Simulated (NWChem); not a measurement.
**CH3 (methyl radical) at 6 levels**

We compute a comparison of 6 runs (UHF/cc-pVTZ, UBLYP/cc-pVTZ, U-revPBE/cc-pVTZ, USVWN5/cc-pVTZ, UCCSD/cc-pVTZ, UCCSD(T)/cc-pVTZ) of CH3 (methyl radical). 

The calculation is run with NWChem 7.3.0.

**Experimental background.**

The values concern the free radical, except for two hyperfine splittings taken in condensed surroundings.

The adiabatic ionisation energy from ZEKE photoelectron spectroscopy of the gas-phase radical is 9.8380 ± 0.0004 eV, as compiled in [4]. Other reference works give 9.843 eV [5] and 9.84 eV [6] for the first ionisation energy.

The compiled electron affinity is 0.08 ± 0.03 eV [1]. Photoelectron imaging at 3.5 eV of a fragment from photodissociated pyruvate anions gave an adiabatic value of about 0.1 eV; the fragment was identified as CH₃⁻ with the help of a molecular dynamics simulation [2]. This is a consistency check rather than a finer measurement.

The compiled enthalpy of formation at 298 K is 145.7 kJ/mol [7] or 146.7 kJ/mol [8], and a standard value of 145.7 kJ/mol also appears in [9]. At 0 K it is 150.0 kJ/mol [8], the more direct counterpart of a calculation without thermal terms. At 298.16 K the gas has a compiled heat capacity Cp of 9.25 cal/(mol K) and an entropy of 46.38 cal/(mol K) [3].

The compiled H₂C–H dissociation energy is 462 kJ/mol [5], which matches a bond enthalpy near 298 K. A static well depth lies higher by roughly 30 kJ/mol, mainly because the radical loses zero-point energy when the bond breaks.

The radical is planar, with H–C–H angles of 120° [11]. Compiled C–H lengths are 1.074 Å [5], 1.079 Å [11] and 1.091 Å [10]. The last is unusually long against the accepted length of about 1.08 Å, and the other two are not a test at the level of a few thousandths of an ångström.

The isotropic ¹³C coupling, measured by EPR in liquid solution, is 3.85 mT as compiled in [13]. Out-of-plane vibration mixes carbon s character into the singly occupied orbital, so a calculation at the fixed planar geometry should fall below this value.

For CD₃, made by 248 nm photolysis of CD₃CN in a frozen ionic liquid at 50 K, the line separation is 3.3 G, against a quoted literature value of 3.4 G; the lines overlap the signal of another radical [12]. A calculated proton coupling must be divided by about 6.5 before its magnitude is compared.

Sources

[1] a printed reference work, on electron affinities of molecules and radicals
[2] "Photochemistry of the pyruvate anion produces CO2, CO, CH3–, CH3, and a low energy electron" (2022, doi:10.1038/s41467-022-28582-4)
[3] a printed reference work, on ab initio thermochemistry of hydrogen abstraction reactions
[4] a printed reference work, on photoelectron spectroscopy and thermochemistry of reactive organic molecules
[5] a printed reference work, on structure and properties of AH3 type molecules
[6] a printed reference work, on gas-phase proton affinities and ionisation energies
[7] a printed reference work, on hydrocarbon photochemistry in outer planet atmospheres
[8] a printed reference work, on gas-phase enthalpies of formation of atmospheric species
[9] a printed reference work, on standard thermodynamic properties of chemical substances
[10] a printed reference work, on fitting interatomic potentials for hydrocarbons
[11] a printed reference work, on INDO calculated versus experimental small molecule geometries
[12] "EPR Study of Radicals in Irradiated Ionic Liquids and Implications for the Radiation Stability of Ionic Liquid-Based Extraction Systems" (2007, arXiv:physics/0703027)
[13] a printed reference work, on EPR hyperfine couplings of sigma-type organic radicals

This is context; the session makes no direct comparison.

### 1 Starting point

CH3 has 4 atoms, charge 0, and is taken as a doublet. SMILES: `[CH3]`. The C1–H3 distance was set to 1.944 Å, away from the relaxed value. At this shape a bond of the SMILES string is far longer than usual.

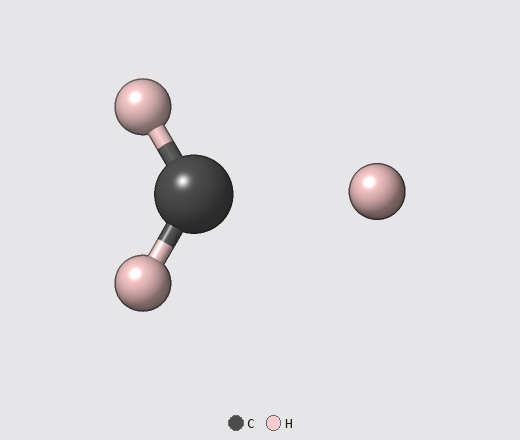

The structure, seen from a chosen angle (carbon dark grey, hydrogen pink).

### 2 A single-point energy at UHF/cc-pVTZ (run 1)

The input, run.py:

```python
from ase import Atoms
from ase.calculators.nwchem import NWChem

atoms = Atoms(['C', 'H', 'H', 'H'], positions=[
    [0.706523, 0.134073, 0.478935],
    [0.797723, 1.035973, 1.066135],
    [-0.883200, -0.167600, -0.598700],
    [1.498523, -0.600227, 0.490335],
])

calc = NWChem(
    label='work',
    theory='scf',
    memory='2200 mb',
    basis='cc-pVTZ',
    basispar='spherical bse',
    scf={'nopen': '1', 'uhf': None, 'thresh': '1e-08', 'maxiter': '80'},
    task='energy',
)
atoms.calc = calc

e = atoms.get_potential_energy()
print(f"E = {e:.6f} eV")
```

Launch:

```console
$ export ASE_NWCHEM_COMMAND="nwchem PREFIX.nwi > PREFIX.nwo"
$ python run.py
```

Standard output:

```text
E = -1073.601650 eV
```

The calculator wrote work.nwi:

```
title "work"

permanent_dir work

scratch_dir work

start work

geometry units angstrom nocenter noautosym noautoz
  C  7.0652300000000001e-01 1.3407300000000000e-01 4.7893500000000000e-01
  H  7.9772299999999996e-01 1.0359730000000000e+00 1.0661350000000001e+00
  H  -8.8319999999999999e-01 -1.6760000000000000e-01 -5.9870000000000001e-01
  H  1.4985230000000000e+00 -6.0022699999999996e-01 4.9033500000000002e-01
end

memory 2200 mb

basis spherical bse noprint
   * library cc-pVTZ
end

scf
  nopen 1
  uhf
  thresh 1e-08
  maxiter 80
end

task scf energy
```

work.nwo:

```text
Northwest Computational Chemistry Package (NWChem) 7.3.0
             --------------------------------------------------------

           Job information
           ---------------

    nwchem branch   = 7.3.0
    use scalapack   = T
    input           = work.nwi
    prefix          = work.
    data base       = work/work.db
    status          = startup
    nproc           =        1

           Memory information
           ------------------

    heap     =     72089596 doubles =      550.0 Mbytes
    stack    =     72089601 doubles =      550.0 Mbytes
    global   =    144179200 doubles =     1100.0 Mbytes (distinct from heap & stack)
    total    =    288358397 doubles =     2200.0 Mbytes
    verify   = yes
    hardfail = no

[... 116 lines left out ...]
 Convergence threshold     :          1.000E-08
[... 17 lines left out ...]
       Final UHF  results
[... 3 lines left out ...]
      One electron energy =    -68.498983450910
[... 1 line left out ...]
 Nuclear repulsion energy =      8.194087776483
[... 27 lines left out ...]
          Final beta eigenvalues
[... 130 lines left out ...]
                     UHF Final Beta Molecular Orbital Analysis
[... 150 lines left out ...]
   Mulliken analysis of the spin density
   -------------------------------------

    Atom       Charge   Shell Charges
 -----------   ------   -------------------------------------------------------
    1 C    6     1.96  -0.00  0.03  0.14  0.09  0.42  0.82  0.48 -0.00 -0.01 -0.00
    2 H    1    -0.05  -0.01 -0.04 -0.02  0.00  0.02  0.00
    3 H    1    -0.86  -0.15 -0.42 -0.30  0.00  0.01  0.00
    4 H    1    -0.05  -0.01 -0.04 -0.02  0.00  0.02  0.00

       Multipole analysis of the density wrt the origin
       ------------------------------------------------

     L   x y z        total         alpha         beta         nuclear
     -   - - -        -----         -----         ----         -------
     0   0 0 0      0.000000     -5.000000     -4.000000      9.000000

     1   1 0 0      0.208377     -6.948584     -3.524118     10.681079
[... 8 lines of this table left out ...]
     2   0 0 2     -6.341817     -9.555929     -7.898276     11.112389

 Task  times  cpu:       14.3s     wall:       14.3s
 Total times  cpu:       14.3s     wall:       14.3s
```

Wall time 16 s (1 thread of Intel Xeon Platinum 8259CL at 2.50GHz (Skylake/Cascade Lake), shared host); peak memory 0.1 GiB.

### 3 A single-point energy at UBLYP/cc-pVTZ (run 2)

The input, geom.nw:

```
start geom
memory total 2200 mb

geometry units bohr noautosym nocenter noautoz
  C      1.33513497     0.25336125     0.90505598
  H      1.50747799     1.95770524     2.01470316
  H     -1.66900611    -0.31671810    -1.13137903
  H      2.83179806    -1.13426464     0.92659886
end

basis spherical bse
  * library cc-pVTZ
end

dft
  xc becke88 lyp
  mult 2
  grid xfine
  convergence energy 1e-08
  maxiter 100
  mulliken
  print low
end

task dft energy
```

Launch:

```console
$ nwchem geom.nw > geom.out
```

Standard output:

```text
[...]
 d= 0,ls=0.0,diis     1    -39.6771846712 -4.79D+01  2.35D-03  5.62D-02     2.8
[...]
 d= 0,ls=0.0,diis    13    -39.7010363397 -2.61D-09  1.29D-07  1.41D-10    33.3
[...]
         Total DFT energy =      -39.701036339695
      One electron energy =      -68.628171530229
           Coulomb energy =       27.040261928022
    Exchange-Corr. energy =       -6.307213933575
 Nuclear repulsion energy =        8.194087196088
[...]
      Total Density - Mulliken Population Analysis
     ---------------------------------------------
    Atom       Charge   Shell Charges
 -----------   ------   -------------------------------------------------------
    1 C    6     6.29   1.96  0.21  0.80  0.45  0.79  1.29  0.77  0.01  0.01  0.00
    2 H    1     0.86   0.28  0.44  0.11  0.01  0.02  0.00
    3 H    1     0.98   0.17  0.42  0.38  0.00  0.01  0.00
    4 H    1     0.86   0.28  0.44  0.11  0.01  0.02  0.00
[...]
      <S2> =      0.8082 (Exact =     0.7500)
[...]
```

Run time: 34 s. Hardware: 1 thread of Intel Xeon Platinum 8259CL at 2.50GHz (Skylake/Cascade Lake), shared host; peak memory 0.12 GiB.

### 4 A single-point energy at U-revPBE/cc-pVTZ (run 3)

The input, run.py:

```python
from ase import Atoms
from ase.calculators.nwchem import NWChem

molecule = Atoms(['C', 'H', 'H', 'H'], positions=[
    [0.706523, 0.134073, 0.478935],
    [0.797723, 1.035973, 1.066135],
    [-0.883200, -0.167600, -0.598700],
    [1.498523, -0.600227, 0.490335],
])

calc = NWChem(
    label='a',
    theory='dft',
    memory='2200 mb',
    basis='cc-pVTZ',
    basispar='spherical bse',
    dft={'xc': 'revpbe cpbe96', 'mult': '2', 'grid': 'xfine', 'convergence': 'energy 1e-08', 'iterations': '100', 'mulliken': None},
    task='energy',
)
molecule.calc = calc

print("Total energy (eV):", round(molecule.get_potential_energy(), 6))
```

Launch:

```console
$ export ASE_NWCHEM_COMMAND="nwchem PREFIX.nwi > PREFIX.nwo"
$ python run.py
```

Standard output:

```text
Total energy (eV): -1080.661985
```

The calculator wrote a.nwi:

```
title "a"

permanent_dir a

scratch_dir a

start a

geometry units angstrom nocenter noautosym noautoz
  C  7.0652300000000001e-01 1.3407300000000000e-01 4.7893500000000000e-01
  H  7.9772299999999996e-01 1.0359730000000000e+00 1.0661350000000001e+00
  H  -8.8319999999999999e-01 -1.6760000000000000e-01 -5.9870000000000001e-01
  H  1.4985230000000000e+00 -6.0022699999999996e-01 4.9033500000000002e-01
end

memory 2200 mb

basis spherical bse noprint
   * library cc-pVTZ
end

dft
  xc revpbe cpbe96
  mult 2
  grid xfine
  convergence energy 1e-08
  iterations 100
  mulliken
end

task dft energy
```

a.nwo:

```text
Northwest Computational Chemistry Package (NWChem) 7.3.0
             --------------------------------------------------------

           Job information
           ---------------

    nwchem branch   = 7.3.0
    use scalapack   = T
    input           = a.nwi
    prefix          = a.
    data base       = a/a.db
    status          = startup
    nproc           =        1

           Memory information
           ------------------

    heap     =     72089596 doubles =      550.0 Mbytes
    stack    =     72089601 doubles =      550.0 Mbytes
    global   =    144179200 doubles =     1100.0 Mbytes (distinct from heap & stack)
    total    =    288358397 doubles =     2200.0 Mbytes
    verify   = yes
    hardfail = no

[... 89 lines left out ...]
  convergence criterion.
[... 17 lines left out ...]
          Convergence on gradient requested:  5.00D-04
[... 22 lines left out ...]
          Convergence aids based upon iterative change in
[... 28 lines left out ...]
 1-e energy   =     -67.774195
[... 58 lines left out ...]
         Total DFT energy =      -39.713595782299
[... 2 lines left out ...]
    Exchange-Corr. energy =       -6.320976878669
[... 518 lines left out ...]
                     DFT Final Beta Molecular Orbital Analysis
[... 592 lines left out ...]
 center of mass
 --------------
 x =   1.24556956 y =   0.23636491 z =   0.84432906

 moments of inertia (a.u.)
 ------------------
          10.556818365450           0.093899295260          -6.309126609206
           0.093899295260          16.627961402634          -3.030399089944
          -6.309126609206          -3.030399089944          16.453710987777

     Multipole analysis of the density
     ---------------------------------

     L   x y z        total         alpha         beta         nuclear
     -   - - -        -----         -----         ----         -------
     0   0 0 0     -0.000000     -5.000000     -4.000000      9.000000

     1   1 0 0      0.180571     -6.259199     -4.241309     10.681079
[... 8 lines of this table left out ...]
     2   0 0 2     -6.264723     -9.858763     -7.518350     11.112389

 Task  times  cpu:       36.4s     wall:       36.4s
 Total times  cpu:       36.4s     wall:       36.4s
```

Run time: 38 s. Hardware: 1 thread of Intel Xeon Platinum 8259CL at 2.50GHz (Skylake/Cascade Lake), shared host; peak memory 0.12 GiB.

Runs 4 to 5 aren't shown in full; the table further down has their settings and results.

### 5 The energy at UCCSD(T)/cc-pVTZ (run 6)

Changes to run.py since step 4:

```diff
@@ -11,4 +11,4 @@
 calc = NWChem(
-    label='a',
-    theory='dft',
+    label='mymol',
+    theory='tce',
     memory='2200 mb',
@@ -16,3 +16,4 @@
     basispar='spherical bse',
-    dft={'xc': 'revpbe cpbe96', 'mult': '2', 'grid': 'xfine', 'convergence': 'energy 1e-08', 'iterations': '100', 'mulliken': None},
+    scf={'nopen': '1', 'uhf': None, 'thresh': '1e-08', 'maxiter': '80', 'print': 'low'},
+    tce={'scf': None, 'ccsd(t)': None, 'freeze': 'core 1', 'maxiter': '60'},
     task='energy',
```

Launch:

```console
$ export ASE_NWCHEM_COMMAND="nwchem PREFIX.nwi > PREFIX.nwo"
$ python run.py
```

Standard output:

```text
Total energy (eV): -1078.377161
```

The calculator wrote mymol.nwi:

```
title "mymol"

permanent_dir mymol

scratch_dir mymol

start mymol

geometry units angstrom nocenter noautosym noautoz
  C  7.0652300000000001e-01 1.3407300000000000e-01 4.7893500000000000e-01
  H  7.9772299999999996e-01 1.0359730000000000e+00 1.0661350000000001e+00
  H  -8.8319999999999999e-01 -1.6760000000000000e-01 -5.9870000000000001e-01
  H  1.4985230000000000e+00 -6.0022699999999996e-01 4.9033500000000002e-01
end

memory 2200 mb

basis spherical bse noprint
   * library cc-pVTZ
end

scf
  nopen 1
  uhf
  thresh 1e-08
  maxiter 80
  print low
end
tce
  scf
  ccsd(t)
  freeze core 1
  maxiter 60
end

task tce energy
```

mymol.nwo:

```text
Northwest Computational Chemistry Package (NWChem) 7.3.0
             --------------------------------------------------------

           Job information
           ---------------

    nwchem branch   = 7.3.0
    use scalapack   = T
    input           = mymol.nwi
    prefix          = mymol.
    data base       = mymol/mymol.db
    status          = startup
    nproc           =        1

           Memory information
           ------------------

    heap     =     72089596 doubles =      550.0 Mbytes
    stack    =     72089601 doubles =      550.0 Mbytes
    global   =    144179200 doubles =     1100.0 Mbytes (distinct from heap & stack)
    total    =    288358397 doubles =     2200.0 Mbytes
    verify   = yes
    hardfail = no

[... 35 lines left out ...]
            Nuclear Dipole moment (a.u.)
[... 58 lines left out ...]
       Final UHF  results
[... 3 lines left out ...]
      One electron energy =    -68.498983450910
[... 1 line left out ...]
 Nuclear repulsion energy =      8.194087776483
[... 181 lines left out ...]
 CCSD total energy / hartree       =       -39.622401593463223
[... 1 line left out ...]
 Singles contributions
     6a   (alpha) ---     4a   (alpha)        0.1835806816
     5a   (beta ) ---     4a   (beta )        0.2052711304

 Doubles contributions
     6a   (alpha)     5a   (beta ) ---     4a   (alpha)     4a   (beta )        0.1931780840
 CCSD(T)
 Using plain CCSD(T) code
             total no. of tasks           56
 total no. of tasks / no. procs           56
                         wl_min       287496           8.1
                         wl_max       778688           9.6
        thresh for no. of tasks           56

 CCSD[T]  correction energy / hartree =        -0.007864610603077
 CCSD[T] correlation energy / hartree =        -0.176132963579902
 CCSD[T] total energy / hartree       =       -39.630266204066302
 CCSD(T)  correction energy / hartree =        -0.007228445315409
 CCSD(T) correlation energy / hartree =        -0.175496798292235
 CCSD(T) total energy / hartree       =       -39.629630038778636

 Task  times  cpu:       47.4s     wall:       47.4s
 Total times  cpu:       47.4s     wall:       47.4s
```

Wall time 49 s (1 thread of Intel Xeon Platinum 8259CL at 2.50GHz (Skylake/Cascade Lake), shared host); peak memory 0.9 GiB.

### 6 The series

```
run             level  iteration cap  module  energy (Eh)   ⟨S²⟩  wall time
  1       UHF/cc-pVTZ             80     scf   -39.454133  1.405       16 s
  2     UBLYP/cc-pVTZ            100     dft   -39.701036  0.808       34 s
  3  U-revPBE/cc-pVTZ            100     dft   -39.713596  0.818       38 s
  4    USVWN5/cc-pVTZ            100     dft   -39.313182  0.787       14 s
  5     UCCSD/cc-pVTZ             80     tce   -39.622402  1.405       46 s
  6  UCCSD(T)/cc-pVTZ             80     tce   -39.629630  1.405       49 s
```

### 7 Summary of results

| quantity | value |
| --- | --- |
| run 6: total energy | -39.62963 Eh |
| run 6: correlation energy (1 core orbital frozen) | -175.5 mEh |
| run 6: (T) correction | -7.23 mEh |
| run 6: ⟨S²⟩ of the reference determinant | 1.405 |

**Reading.** Below the UHF energy at the same shape and in the same basis (cc-pVTZ): UCCSD -168.3 mEh; UCCSD(T) -175.5 mEh. Over runs 1, 3, 4 the dipole moment (its size) runs from 0.38 D (USVWN5/cc-pVTZ) to 0.65 D (UHF/cc-pVTZ). Totals of different functionals can't be ranked against each other. Spin contamination of the reference: run 1 ⟨S²⟩ = 1.41, run 5 ⟨S²⟩ = 1.41, run 6 ⟨S²⟩ = 1.41. Where it is this large, the reference is a mixture of spin states, and values that rest on it are in doubt. All runs together took 3.3 min, the longest 49 s.
